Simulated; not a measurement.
# Sn: relaxation

Aim: relax Sn.

Computed with an electronic-structure code (DFT PBE, scalar-relativistic, plane waves, PAW, unless a step's input says otherwise).

**What was measured.**

Gray tin (α-Sn): measured properties of the diamond-structure phase

In gray tin each atom is bound covalently to four tetrahedral neighbours in the diamond structure (Fd-3m), and reference works give a cubic lattice constant of 6.4892 Å at room temperature [4] and a density of 5.75 g/cm³ [7]. This open structure is the stable one only below the transition to metallic white tin at 286.2 K, so gray tin at room temperature is metastable.

The two phases lie close in energy. Forming gray tin from white tin at the transition has a compiled enthalpy of −2.25 kJ/mol [2]. That figure includes the thermal and zero-point energies of both phases, whose difference is not negligible beside so small a quantity, and it should not be equated with a static energy difference.

The lattice vibrations were measured on a bulk crystal at 90 K by inelastic neutron scattering, and the frequencies are quoted here from a compilation. The optical mode at Γ lies at 6.00 ± 0.06 THz [1]. At X the modes are TA 1.25 ± 0.06, LA/LO 4.67 ± 0.06 and TO 5.51 ± 0.08 THz; at L they are TA 1.00 ± 0.04, LA 4.15 ± 0.04, LO 4.89 ± 0.08 and TO 5.74 ± 0.12 THz [1]. The compiled molar heat capacity at constant pressure is 19.09 J/(mol K) at 100 K [1] and 25.656 J/(mol K) at the transition [2]. A compiled standard entropy of 44.8 J/(mol K) [8] is slightly above the usual value, near 44.

The bonding leaves no gap between filled and empty states: the compiled band gap at 300 K is 0.0 eV [6], as expected of a zero-gap semimetal. The light electron at Γ8 has a density-of-states mass of 0.0236 ± 0.0002 m₀ at 1.3 K [10]. Interband magnetoreflection gives hole masses of 0.195 m₀ at Γ8 and 0.058 m₀ at Γ7 [10]. Infrared reflectance at room temperature gives a high-frequency dielectric constant of 24 [9].

At higher energies, reflectance shows a valence-band splitting of 0.47 eV in the E1 peak [14]. The same compilation places the X4 to X1 transition at 3.5 eV at room temperature [14], but this is an old assignment of the E2 peak, and the number is safer as a peak position than as a level separation at X.

One value comes from a strained film. For 20 nm of α-Sn grown by molecular-beam epitaxy on InSb(100), under about 0.22 % in-plane compression, conversion electron Mössbauer spectroscopy at room temperature gives a ¹¹⁹Sn isomer shift of 2.13 ± 0.01 mm/s relative to SnO₂ [5]. The α-Sn peak dominates the spectra, with a small SnO₂ peak beside it [5].

Some values filed under gray tin belong to white tin and are no test of the diamond structure. Among them are the superconducting critical temperature of 3.722 ± 0.001 K [13], the resistivity of 11.4 × 10⁻⁶ Ω cm at 20 °C [11] and the sublimation enthalpy of 301.2 ± 1.7 kJ/mol at 298.15 K [3]. A linear expansion coefficient of 21.2 × 10⁻⁶ /K at room temperature [12] probably belongs there too, since gray tin expands far less.

Sources

[1] a printed reference work, on heat capacities and phonon frequencies of group IV semiconductors
[2] a printed reference work, on thermodynamic properties of polymorphic elements and minerals
[3] a printed reference work, on standard thermochemical values of elements and compounds
[4] a printed reference work, on crystal structure and properties of common semiconductors
[5] "Structural and electronic properties of the pure and stable elemental 3D topological Dirac semimetal $\alpha$-Sn" (2019, arXiv:1912.01470)
[6] a printed reference work, on band gaps and properties of common semiconductors
[7] a printed reference work, on properties of elemental and III-V semiconductors
[8] a printed reference work, on standard thermodynamic properties of inorganic and organic substances
[9] a printed reference work, on dielectric, optical and structural data of semiconductors
[10] a printed reference work, on effective masses and transport in group IV semiconductors
[11] a printed reference work, on electrical resistivities of metals, alloys and insulators
[12] a printed reference work, on dielectric and thermal expansion data for electronic materials
[13] a printed reference work, on critical temperatures and properties of superconducting elements
[14] a printed reference work, on interband reflectance and modulation spectroscopy of semiconductors

Compared below:

“Unusual Valence State in the Antiperovskites Sr3SnO and Sr3PbO Revealed by X-ray Photoelectron Spectroscopy”, 2019, arxiv:1909.12270 quotes, for a bulk crystal of Sn: lattice constant a 6.489 Å.

How close the calculation comes is told below.

## Step 1: The starting structure

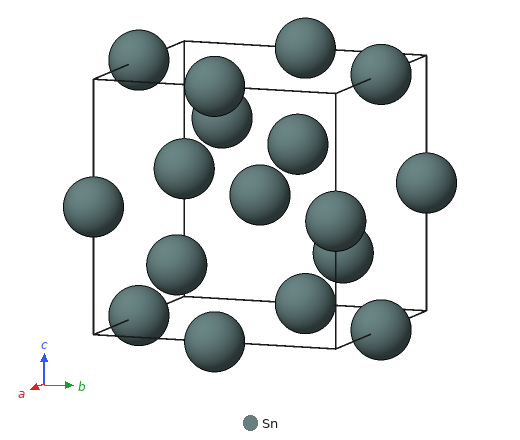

Start, viewed slightly off an axis; tin teal. The cell drawn here is the conventional one.

Structure file:

```xyz
2
Lattice="0.0000 3.2456 3.2456 3.2456 0.0000 3.2456 3.2456 3.2456 0.0000" Properties=species:S:1:pos:R:3 pbc="T T T"
Sn    3.2456    3.2456    3.2456
Sn    4.8684    4.8684    4.8684
```

Source of the structure: the Crystallography Open Database.

## Step 2: Quick check of gap, pressure and forces

input.yaml reads:

```yaml
crystal:
  lattice:
    - [0.0, 3.2456, 3.2456]
    - [3.2456, 0.0, 3.2456]
    - [3.2456, 3.2456, 0.0]
  atoms:
    - { symbol: Sn, position: [0.5, 0.5, 0.5] }
    - { symbol: Sn, position: [0.75, 0.75, 0.75] }
basis:
  ecutwfc: 420
kpoints:
  mp_grid: { grid: [6, 6, 6] }
hamiltonian:
  xc: pbe
scf:
  occupations: { method: gaussian, width: 0.1 }
output:
  forces: true
  stress: true
  eigenvalues: true
```

Started as:

```sh
dft run input.yaml --threads 4 --pin off --max-ram 12288MiB --backend cpu --events-out ev --progress --plain --runs-dir out
```

Log:

```text
[... 28 lines left out ...]
SCF 1 converged in 6 iterations: F = -12048.341874 eV  dr2 = 1.57e-8
SCF converged after 6 iterations
Free energy (F): -12048.341874 eV
Harris-Foulkes:  -12048.341874 eV  (|F-HF|=1.73e-8)
Internal energy: -12048.340500 eV  (E = F + TS)
E sigma→0 (E₀):  -12048.341187 eV
Entropy (-TS):   -0.001374 eV (-0.687 meV/atom)
Fermi energy:    7.808333 eV
--- Per-component energies (eV) ---
  E_band       = -247.931862
  E_kinetic    = 375.082852
  E_local      = -2302.593953  (includes V_loc(G=0)·N_el)
  E_nonlocal   = -63.849415
  E_hartree    = 1325.430050
  E_xc         = -764.179039
  E_vxc        = -191.198191  (∫ρ·V_xc dr)
  E_paw        = -8276.087093  (= ΣΔE_a)
  E_vpaw       = -716.225386  (= ΣTr[D̂ρ^β])
  E_aug_tail   = -0.000001  (compensation charges beyond the density's cutoff)
  E_ewald      = -2342.143901
  E_smearing   = -0.001374  (= −TS)
  E_closure    = 0.000000  (closes the sum)
  Σ components = -12048.341874   (vs F -12048.341874, Δ=0.00e0)
--- Forces (eV/Å), atoms counted from 1 ---
  atom   1  Sn    -0.00000000     0.00000000     0.00000000
  atom   2  Sn    -0.00000000     0.00000000     0.00000000
  max |Σ_I F_I| component: 3.70e-17 eV/Å
--- Stress (GPa, compression-positive) ---
        3.285473       0.000000       0.000000
        0.000000       3.285473      -0.000000
        0.000000       0.000000       3.285473
  P = ⅓ Tr σ = 3.2855 GPa (32.855 kbar)
--- Band table (eV; the first three rows and the last of 16) ---
  k-point 0: bands = ["-13.8551", "-13.8551", "-13.8551", "-13.7959", "-13.7959", "-13.4866", "-13.4866", "-13.4866", "-13.4780", "-13.4780", "-2.7733", "7.1878", "7.9121", "7.9121", "7.9121", "9.9847", "9.9847", "9.9847"]
  k-point 1: bands = ["-13.8713", "-13.8713", "-13.8486", "-13.7722", "-13.7722", "-13.5170", "-13.5170", "-13.4947", "-13.4521", "-13.4521", "-2.5067", "5.0232", "7.4690", "7.4690", "8.3830", "10.5498", "10.5498", "11.1820"]
  k-point 2: bands = ["-13.8869", "-13.8869", "-13.8352", "-13.7441", "-13.7441", "-13.5404", "-13.5404", "-13.5115", "-13.4353", "-13.4353", "-1.7745", "2.7123", "6.9152", "6.9152", "7.9907", "11.0385", "11.0385", "13.4712"]
  k-point 15: bands = ["-13.9201", "-13.9201", "-13.7316", "-13.7316", "-13.6392", "-13.6392", "-13.5875", "-13.5875", "-13.3967", "-13.3967", "0.3631", "0.3631", "4.9120", "4.9120", "10.1185", "10.1185", "13.1881", "13.1881"]
```

Wall time 0.71 s (4 threads of Arm Neoverse V1, shared host); peak memory 0.32 GiB.

From the probe: pressure 3.3 GPa, largest force 0.00 eV/Å, gap on this mesh none (metal). The gap decides the next run's mesh: 12×12×12 points.

[end of part 1 of 2]
